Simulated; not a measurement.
**quartet CN: levels of theory compared**

Wanted: a comparison of 6 runs (U-r2SCAN/3-21G, U-r2SCAN0/6-31G, U-revPBE/3-21G, U-wB97M-V/3-21G, UPBE0/3-21G, UMP2/3-21G) of quartet CN. 

The calculation is run with an electronic-structure code.

77 further runs of the same task are left out: 77 set aside as unsound or not needed.

**Experimental background.**

**Q: What is the bond length?**
A: Reference works give 1.1718 Å for the gas-phase molecule in its ²Σ ground state [1, 2]. This is the equilibrium separation, derived from molecular spectroscopy [1].

**Q: Where does the C–N stretch lie?**
A: The compiled harmonic wavenumber of gaseous ¹²C¹⁴N is 2068.705 cm⁻¹ [1], the value to set beside a harmonic calculation. Anharmonicity lowers the observed fundamental by roughly 26 cm⁻¹. A gas-phase fundamental of 2046.16 cm⁻¹, quoted from earlier work [4], lies only 22.5 cm⁻¹ below the harmonic value and so appears about 4 cm⁻¹ too high. In solid argon, infrared spectra place the band at 2044.4 cm⁻¹ [3, 4], and that of ¹³CN at 2002.2 cm⁻¹ [4]. These are fundamentals of the trapped radical, which the matrix may shift slightly from the gas.

**Q: What is known of electronic excitation, ionisation and electron attachment?**
A: Laser-induced fluorescence in acetonitrile or methane/nitrogen plasmas excites the B ²Σ⁺ ← X ²Σ⁺ transition at 387 nm [7]; this is a pump wavelength, not a measured absorption maximum. The compiled first ionisation energy is 14 eV [11], a rounded value. For the electron affinity, reference works give 3.82 eV [5] and 3.862 eV [6]; the second agrees with the accepted value, while the first is older and slightly low.

**Q: How strong is the bond, and what is the enthalpy of formation?**
A: The compiled dissociation energy D₀ is 755.6 kJ/mol [10], roughly 10 kJ/mol above the value now accepted. Compiled enthalpies of formation of the gas are 423 ± 4 kJ/mol [8] and, at 0 K, 456 ± 12 kJ/mol [9]. Both are old values, lying on either side of the roughly 440 kJ/mol now accepted, and the difference between them is far too large to come from temperature. None of these three energies is suited to a fine test.

Sources

[1] a printed reference work, on spectroscopic constants of diatomic molecules
[2] a printed reference work, on bond properties of heteronuclear diatomic molecules
[3] "Cyanides, Isocyanides, and Hydrides of Zn, Cd and Hg from Metal Atom and HCN Reactions: Matrix Infrared Spectra and Electronic Structure Calculations" (2021, doi:10.1002/cphc.202100011)
[4] "(Noble Gas) n ‐NC+ Molecular Ions in Noble Gas Matrices: Matrix Infrared Spectra and Electronic Structure Calculations" (2021, doi:10.1002/chem.202103142)
[5] a printed reference work, on molecular dipole moments, polarizabilities and electron affinities
[6] a printed reference work, on electron affinities and ionization of atoms and molecules
[7] a printed reference work, on laser-induced fluorescence detection of plasma species
[8] a printed reference work, on thermochemical and electrochemical data tables
[9] a printed reference work, on standard thermodynamic properties of substances
[10] a printed reference work, on spatial-energy parameters and molecular dissociation energies
[11] a printed reference work, on molecular orbital description of homonuclear diatomic molecules

The runs below aren't set against these values.

## (1) The structure to begin with

CN: 2 atoms, total charge 0, spin state quartet. As SMILES of the parent species, `[C]#N`. The shape is that of a PBE0-D4/def2-TZVP optimisation. That shape belongs to the parent species and isn't relaxed for this state.

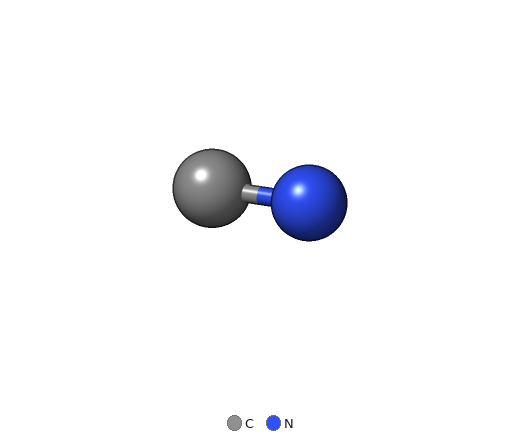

The structure, seen from a chosen angle (carbon grey, nitrogen blue).

## (2) A single-point energy at U-r2SCAN/3-21G (run 1)

Input file run.yaml:

```yaml
basis:
  gaussian:
    orbitals: 3-21G.json
crystal:
  periodic: [false, false, false]
  atoms:
    - {symbol: C, position_ang: [0.495600, -0.160400, 0.255200]}
    - {symbol: N, position_ang: [-0.495600, 0.160400, -0.255200]}
magnetization:
  spin_polarized: true
  initial_magnetization: 3
hamiltonian:
  xc: {name: r2SCAN}
accuracy: high
```

The basis set 3-21G is read from a file made from the Basis Set Exchange's data (not shown).

Launch:

```sh
$ dft run run.yaml --threads 1 --pin off --max-ram 2610MiB --events-out events.jsonl --progress --plain --runs-dir runs
```

Log:

```text
Warning: RAYON_NUM_THREADS=1 ignored (pool sized by the plan → 1); use --threads N
Functional definition: r2SCAN
  name "r2SCAN"
  parameter k0 = 0.174
  parameter k1 = 0.065
  parameter a1 = 4.9479
  exchange = r2scan_x(k0 = k0, k1 = k1, a1 = a1)
  correlation = r2scan_c
394 factors; integrals over basis functions are off by at most 4.9e-9 eV
mean field evaluation 1: about -2499.0864 eV, gradient 1.3e1 eV
mean field evaluation 2: about -2497.5637 eV, gradient 2.5e1 eV
mean field evaluation 4: about -2500.7515 eV, gradient 7.0e-1 eV
mean field evaluation 8: about -2500.7551 eV, gradient 1.7e-2 eV
mean field evaluation 16: about -2500.7551 eV, gradient 9.5e-6 eV
mean field evaluation 32: about -2499.7235 eV, gradient 7.1e-1 eV
mean field -2500.75513567 eV, -91.9010561633 hartree, gradient 9.4e-8 eV, S^2 3.754890; 2 other end points of the search recorded, 0 dependent functions left out
reference -2500.75513603 eV, -91.9010561762 hartree; 8, 5 occupied and 10, 13 virtual orbitals, 394 factors
Total energy: -2500.75513603 eV, -91.9010561762 hartree
```

Wall time 3.3 s (1 thread of Intel Xeon Platinum 8375C at 2.90GHz (Ice Lake), shared host); peak memory 0.15 GiB.

## (3) A single-point energy at U-r2SCAN0/6-31G (run 2)

Input file molecule.yaml:

```yaml
basis:
  gaussian: {orbitals: 6-31G}
crystal:
  periodic: [false, false, false]
  atoms:
    - symbol: C
      position_ang: [0.495600, -0.160400, 0.255200]
    - symbol: "N"
      position_ang: [-0.495600, 0.160400, -0.255200]
magnetization: {spin_polarized: true, initial_magnetization: 3}
hamiltonian: {xc: {name: r2SCAN0}}
accuracy: high
```

Launch:

```sh
$ dft run molecule.yaml --threads 1 --pin off --max-ram 2610MiB --events-out events.jsonl --progress --plain --runs-dir runs
```

Log:

```text
Warning: RAYON_NUM_THREADS=1 ignored (pool sized by the plan → 1); use --threads N
Functional definition: r2SCAN0
  name "r2SCAN0"
  parameter a = 0.25
  parameter k0 = 0.174
  parameter k1 = 0.065
  parameter a1 = 4.9479
  exchange = (1 - a)*r2scan_x(k0 = k0, k1 = k1, a1 = a1) + a*exact_x
  correlation = r2scan_c
414 factors; integrals over basis functions are off by at most 2.6e-9 eV
mean field evaluation 1: about -2511.9944 eV, gradient 1.2e1 eV
mean field evaluation 2: about -2511.2549 eV, gradient 1.7e1 eV
mean field evaluation 4: about -2512.7644 eV, gradient 1.1e0 eV
mean field evaluation 8: about -2512.7945 eV, gradient 1.9e-2 eV
mean field evaluation 16: about -2513.5407 eV, gradient 1.8e0 eV
mean field evaluation 32: about -2512.7945 eV, gradient 4.1e-4 eV
mean field -2513.83803618 eV, -92.3818438891 hartree, gradient 1.9e-8 eV, S^2 3.762259; 2 other end points of the search recorded, 0 dependent functions left out
reference -2513.83803658 eV, -92.3818439036 hartree; 8, 5 occupied and 10, 13 virtual orbitals, 414 factors
Total energy: -2513.83803658 eV, -92.3818439036 hartree
```

Run time: 2.4 s. Hardware: 1 thread of Intel Xeon Platinum 8375C at 2.90GHz (Ice Lake), shared host; peak memory 0.15 GiB.

Run 3 isn't shown in full; the table further down has it.

## (4) The energy at U-wB97M-V/3-21G (run 4)

Input file input.yaml:

```yaml
crystal:
  periodic: [false, false, false]
  atoms:
    - {symbol: C, position_ang: [0.495600, -0.160400, 0.255200]}
    - {symbol: N, position_ang: [-0.495600, 0.160400, -0.255200]}
basis:
  gaussian:
    orbitals: 3-21G.json
accuracy: high
hamiltonian:
  xc: {name: wB97M-V}
magnetization:
  spin_polarized: true
  initial_magnetization: 3
```

The basis set 3-21G is read from a file made from the Basis Set Exchange's data (not shown).

Launch:

```sh
$ dft run input.yaml --threads 1 --pin off --max-ram 2610MiB --events-out events.jsonl --progress --plain --runs-dir runs
```

Log, cut to the lines that bear on the results:

```text
Warning: RAYON_NUM_THREADS=1 ignored (pool sized by the plan → 1); use --threads N
Functional definition: wB97M-V
  name "wB97M-V"
[...]
  gx(w, u) = 1 - cx + cx01*u + cx10*w
  gss(w, u) = css00 + css04*u^4 + css10*w + css20*w^2 + css43*w^4*u^3
  gos(w, u) = cos00 + cos10*w + (cos20 + cos21*u)*w^2 + (cos60 + cos61*u)*w^6
[...]
      + integral(e_c_pw_mod_opposite_spin*gos(b97_w_opposite, b97_u_opposite)) + vv10(b, c)
394 factors; integrals over basis functions are off by at most 4.9e-9 eV
123 factors; integrals over basis functions are off by at most 1.6e-9 eV
[...]
mean field -2501.09304910 eV, -91.9134742528 hartree, gradient 6.9e-8 eV, S^2 3.753181; 3 other end points of the search recorded, 0 dependent functions left out
reference -2501.09305041 eV, -91.9134743007 hartree; 8, 5 occupied and 10, 13 virtual orbitals, 394 factors
Total energy: -2501.09305041 eV, -91.9134743007 hartree
```

Wall time 6.9 s (1 thread of Intel Xeon Platinum 8375C at 2.90GHz (Ice Lake), shared host); peak memory 0.27 GiB.

Run 5 isn't shown in full; the table further down has it.

## (5) A single-point energy at UMP2/3-21G (run 6)

Input file job.yaml:

```yaml
crystal:
  periodic: [false, false, false]
  atoms:
    - {symbol: C, position_ang: [0.495600, -0.160400, 0.255200]}
    - {symbol: "N", position_ang: [-0.495600, 0.160400, -0.255200]}
basis:
  gaussian: {orbitals: 3-21G.json}
magnetization: {spin_polarized: true, initial_magnetization: 3}
correlation: {method: mp2, frozen_orbitals: {C: 1, "N": 1}}
accuracy: high
```

The basis set 3-21G is read from a file made from the Basis Set Exchange's data (not shown).

Launch:

```sh
$ dft run job.yaml --threads 1 --pin off --max-ram 2610MiB --events-out events.jsonl --progress --plain --runs-dir runs
```

Log, cut to the lines that bear on the results:

```text
Warning: RAYON_NUM_THREADS=1 ignored (pool sized by the plan → 1); use --threads N
Functional definition: HF
  name "HF"
[...]
394 factors; integrals over basis functions are off by at most 4.9e-9 eV
[...]
mean field -2489.62033351 eV, -91.4918597314 hartree, gradient 3.0e-8 eV, S^2 3.855818; 11 other end points of the search recorded, 0 dependent functions left out
2 core orbitals not correlated: weight in the atoms' cores, before any rotation towards them, 1.000 or more for the frozen orbitals, at most 0.000 for the correlated occupied ones
reference -2489.62033351 eV, -91.4918597314 hartree; 6, 3 occupied and 10, 13 virtual orbitals, 394 factors
second order -2.91235908 eV of doubles, -0.00000000 eV of singles
Total energy: -2492.53269259 eV, -91.5988869533 hartree
```

It took 0.4 s on 1 thread of Intel Xeon Platinum 8375C at 2.90GHz (Ice Lake), shared host.

## (6) Overview of the runs

```tsv
run	level	frozen core orbitals	energy (Eh)	⟨S²⟩	wall time
1	U-r2SCAN/3-21G	–	-91.901056	3.755	3.3 s
2	U-r2SCAN0/6-31G	–	-92.381844	3.762	2.4 s
3	U-revPBE/3-21G	–	-91.924569	3.752	2.9 s
4	U-wB97M-V/3-21G	–	-91.913474	3.753	6.9 s
5	UPBE0/3-21G	–	-91.838473	3.755	0.99 s
6	UMP2/3-21G	2	-91.598887	3.856	0.4 s
```

## (7) Results

```
                                          quantity         value
                               run 6: total energy  -91.59889 Eh
run 6: correlation energy (2 core orbitals frozen)    -107.0 mEh
          run 6: ⟨S²⟩ of the reference determinant         3.856
```

What this shows: Totals of different functionals can't be ranked against each other. Spin contamination of the reference: run 6 ⟨S²⟩ = 3.86. All runs together took 17 s, the longest 6.9 s.
